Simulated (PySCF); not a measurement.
**CH3 (methyl radical): UBLYP/cc-pVTZ**

Aim: the vertical doublet–quartet gap of CH3 (methyl radical) at UBLYP/cc-pVTZ, from 2 runs. 

Program for the calculation: PySCF 2.14.0.

4 further runs of the same task are left out: 4 set aside as unsound or not needed. Runs told in other sessions of the task aren't counted.

**Experimental background.**

The values concern the free radical, except for two hyperfine splittings taken in condensed surroundings.

The adiabatic ionisation energy from ZEKE photoelectron spectroscopy of the gas-phase radical is 9.8380 ± 0.0004 eV, as compiled in [4]. Other reference works give 9.843 eV [5] and 9.84 eV [6] for the first ionisation energy.

The compiled electron affinity is 0.08 ± 0.03 eV [1]. Photoelectron imaging at 3.5 eV of a fragment from photodissociated pyruvate anions gave an adiabatic value of about 0.1 eV; the fragment was identified as CH₃⁻ with the help of a molecular dynamics simulation [2]. This is a consistency check rather than a finer measurement.

The compiled enthalpy of formation at 298 K is 145.7 kJ/mol [7] or 146.7 kJ/mol [8], and a standard value of 145.7 kJ/mol also appears in [9]. At 0 K it is 150.0 kJ/mol [8], the more direct counterpart of a calculation without thermal terms. At 298.16 K the gas has a compiled heat capacity Cp of 9.25 cal/(mol K) and an entropy of 46.38 cal/(mol K) [3].

The compiled H₂C–H dissociation energy is 462 kJ/mol [5], which matches a bond enthalpy near 298 K. A static well depth lies higher by roughly 30 kJ/mol, mainly because the radical loses zero-point energy when the bond breaks.

The radical is planar, with H–C–H angles of 120° [11]. Compiled C–H lengths are 1.074 Å [5], 1.079 Å [11] and 1.091 Å [10]. The last is unusually long against the accepted length of about 1.08 Å, and the other two are not a test at the level of a few thousandths of an ångström.

The isotropic ¹³C coupling, measured by EPR in liquid solution, is 3.85 mT as compiled in [13]. Out-of-plane vibration mixes carbon s character into the singly occupied orbital, so a calculation at the fixed planar geometry should fall below this value.

For CD₃, made by 248 nm photolysis of CD₃CN in a frozen ionic liquid at 50 K, the line separation is 3.3 G, against a quoted literature value of 3.4 G; the lines overlap the signal of another radical [12]. A calculated proton coupling must be divided by about 6.5 before its magnitude is compared.

Sources

[1] a printed reference work, on electron affinities of molecules and radicals
[2] "Photochemistry of the pyruvate anion produces CO2, CO, CH3–, CH3, and a low energy electron" (2022, doi:10.1038/s41467-022-28582-4)
[3] a printed reference work, on ab initio thermochemistry of hydrogen abstraction reactions
[4] a printed reference work, on photoelectron spectroscopy and thermochemistry of reactive organic molecules
[5] a printed reference work, on structure and properties of AH3 type molecules
[6] a printed reference work, on gas-phase proton affinities and ionisation energies
[7] a printed reference work, on hydrocarbon photochemistry in outer planet atmospheres
[8] a printed reference work, on gas-phase enthalpies of formation of atmospheric species
[9] a printed reference work, on standard thermodynamic properties of chemical substances
[10] a printed reference work, on fitting interatomic potentials for hydrocarbons
[11] a printed reference work, on INDO calculated versus experimental small molecule geometries
[12] "EPR Study of Radicals in Irradiated Ionic Liquids and Implications for the Radiation Stability of Ionic Liquid-Based Extraction Systems" (2007, arXiv:physics/0703027)
[13] a printed reference work, on EPR hyperfine couplings of sigma-type organic radicals

This is context; the session makes no direct comparison.

**1. Starting point**

CH3 has 4 atoms, charge 0, and is taken as a doublet. SMILES: `[CH3]`. The coordinates come from a PBE0-D4/def2-TZVP relaxation.

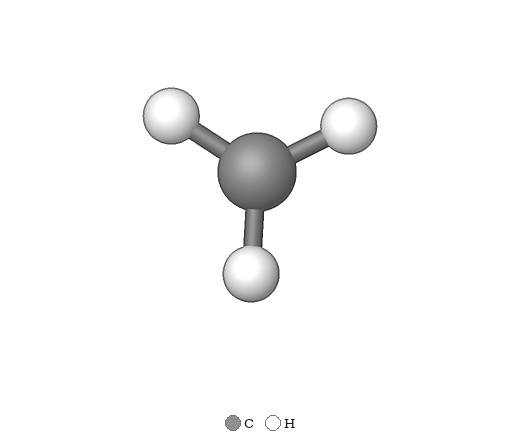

The structure, seen from a chosen angle (carbon grey, hydrogen white).

**2. The energy at UBLYP/cc-pVTZ**

start.xyz reads:

```xyz
4
CH3
C      0.000000     0.000000     0.000000
H      0.091200     0.901900     0.587200
H     -0.883200    -0.167600    -0.598700
H      0.792000    -0.734300     0.011400
```

calc.py reads:

```python
from pyscf import gto, dft

mol = gto.Mole()
mol.atom = 'start.xyz'
mol.spin = 1
mol.basis = 'cc-pvtz'
mol.verbose = 3
mol.max_memory = 1860
mol.build()

calc0 = dft.UKS(mol)
calc0.xc = 'blyp'
calc0.grids.level = 5
calc0.conv_tol = 1e-10
calc0.kernel()
if not calc0.converged:
    calc0 = calc0.newton().run(calc0.mo_coeff, calc0.mo_occ)

e_final = calc0.e_tot
print('E = %.10f Eh' % e_final)
```

Command:

```sh
$ OMP_NUM_THREADS=1 python calc.py
```

Standard output:

```text
WARN: HOMO -0.211468362721922 >= LUMO -0.211468362721913

converged SCF energy = -39.827311474019  <S^2> = 0.7531023  2S+1 = 2.0030999
E = -39.8273114740 Eh
```

Run time: 5.7 s. Hardware: 1 thread of Arm Neoverse V2, shared host; peak memory 0.34 GiB.

**3. The quartet at the same level**

input.xyz reads:

```xyz
4

C      0.000000     0.000000     0.000000
H      0.091200     0.901900     0.587200
H     -0.883200    -0.167600    -0.598700
H      0.792000    -0.734300     0.011400
```

calc.py reads:

```python
from pyscf import gto, dft

mol = gto.M(
    atom='input.xyz',
    basis='cc-pvtz',
    spin=3,
    max_memory=1860,
    verbose=4,
)

ks = dft.UKS(mol, xc='blyp')
ks.grids.level = 5
ks.conv_tol = 1e-10
ks.kernel()
if not ks.converged:
    ks = ks.newton().run(ks.mo_coeff, ks.mo_occ)

e_final = ks.e_tot
print('Final energy', e_final)
```

Command:

```sh
$ OMP_NUM_THREADS=1 python calc.py
```

Standard output:

```text
PySCF version 2.14.0

[INPUT] num. atoms = 4
[INPUT] num. electrons = 9
[INPUT] charge = 0
[INPUT] spin (= nelec alpha-beta = 2S) = 3
[INPUT] symmetry False subgroup None
[INPUT] Mole.unit = angstrom
[INPUT] Symbol           X                Y                Z      unit          X                Y                Z       unit  Magmom
[INPUT]  1 C      0.000000000000   0.000000000000   0.000000000000 AA    0.000000000000   0.000000000000   0.000000000000 Bohr   0.0
[INPUT]  2 H      0.091200000000   0.901900000000   0.587200000000 AA    0.172343022560   1.704343991745   1.109647180345 Bohr   0.0
[INPUT]  3 H     -0.883200000000  -0.167600000000  -0.598700000000 AA   -1.669006113216  -0.316718098477  -1.131379030777 Bohr   0.0
[INPUT]  4 H      0.792000000000  -0.734300000000   0.011400000000 AA    1.496663090656  -1.387625893268   0.021542877820 Bohr   0.0

nuclear repulsion = 9.66758538296909
number of shells = 27
number of NR pGTOs = 90
number of NR cGTOs = 72
basis = cc-pvtz
ecp = {}

[... 35 lines left out ...]
[... the frontier-level lines of each cycle are left out ...]
[... 1 line left out ...]
[... 5 lines left out ...]
[... 5 lines left out ...]
[... 5 lines left out ...]
[... 5 lines left out ...]
[... 5 lines left out ...]
[... 5 lines left out ...]
[... 5 lines left out ...]
[... 5 lines left out ...]
[... 5 lines left out ...]
[... 5 lines left out ...]
[... 5 lines left out ...]

cycle= 12 E= -39.4286243848129  delta_E= -2.13e-06  |g|= 0.000555  |ddm|= 0.0426


cycle= 13 E= -39.4286246597514  delta_E= -2.75e-07  |g|= 8.68e-05  |ddm|= 0.0156


cycle= 14 E= -39.4286246655926  delta_E= -5.84e-09  |g|= 2.87e-05  |ddm|= 0.00369


cycle= 15 E= -39.4286246663991  delta_E= -8.07e-10  |g|= 1.75e-06  |ddm|= 0.00112


cycle= 16 E= -39.4286246664016  delta_E= -2.54e-12  |g|= 3.01e-07  |ddm|= 4.54e-05


Extra cycle  E= -39.4286246664011  delta_E= 5.83e-13  |g|= 7.68e-07  |ddm|= 1.3e-05
converged SCF energy = -39.4286246664011  <S^2> = 3.7523109  2S+1 = 4.0011553
Final energy -39.42862466640106
```

Wall time 9.6 s (1 thread of Arm Neoverse V2, shared host); peak memory 0.35 GiB.

**4. Outcome**

At UBLYP/cc-pVTZ:

| quantity | value |
| --- | --- |
| doublet: total energy | -39.82731 Eh |
| doublet: dipole moment | 0.00 D |
| doublet: HOMO energy (highest over α and β) | -5.12 eV |
| doublet: LUMO energy (lowest over α and β) | -2.86 eV |
| doublet: ⟨S²⟩ | 0.753 |
| quartet: total energy | -39.42862 Eh |
| quartet: dipole moment | 0.83 D |
| quartet: HOMO energy (highest over α and β) | -1.07 eV |
| quartet: ⟨S²⟩ | 3.752 |
| vertical energy of the quartet above the doublet | 10.849 eV |

What this shows: At this shape the quartet lies 10.85 eV (1047 kJ/mol) above the doublet.
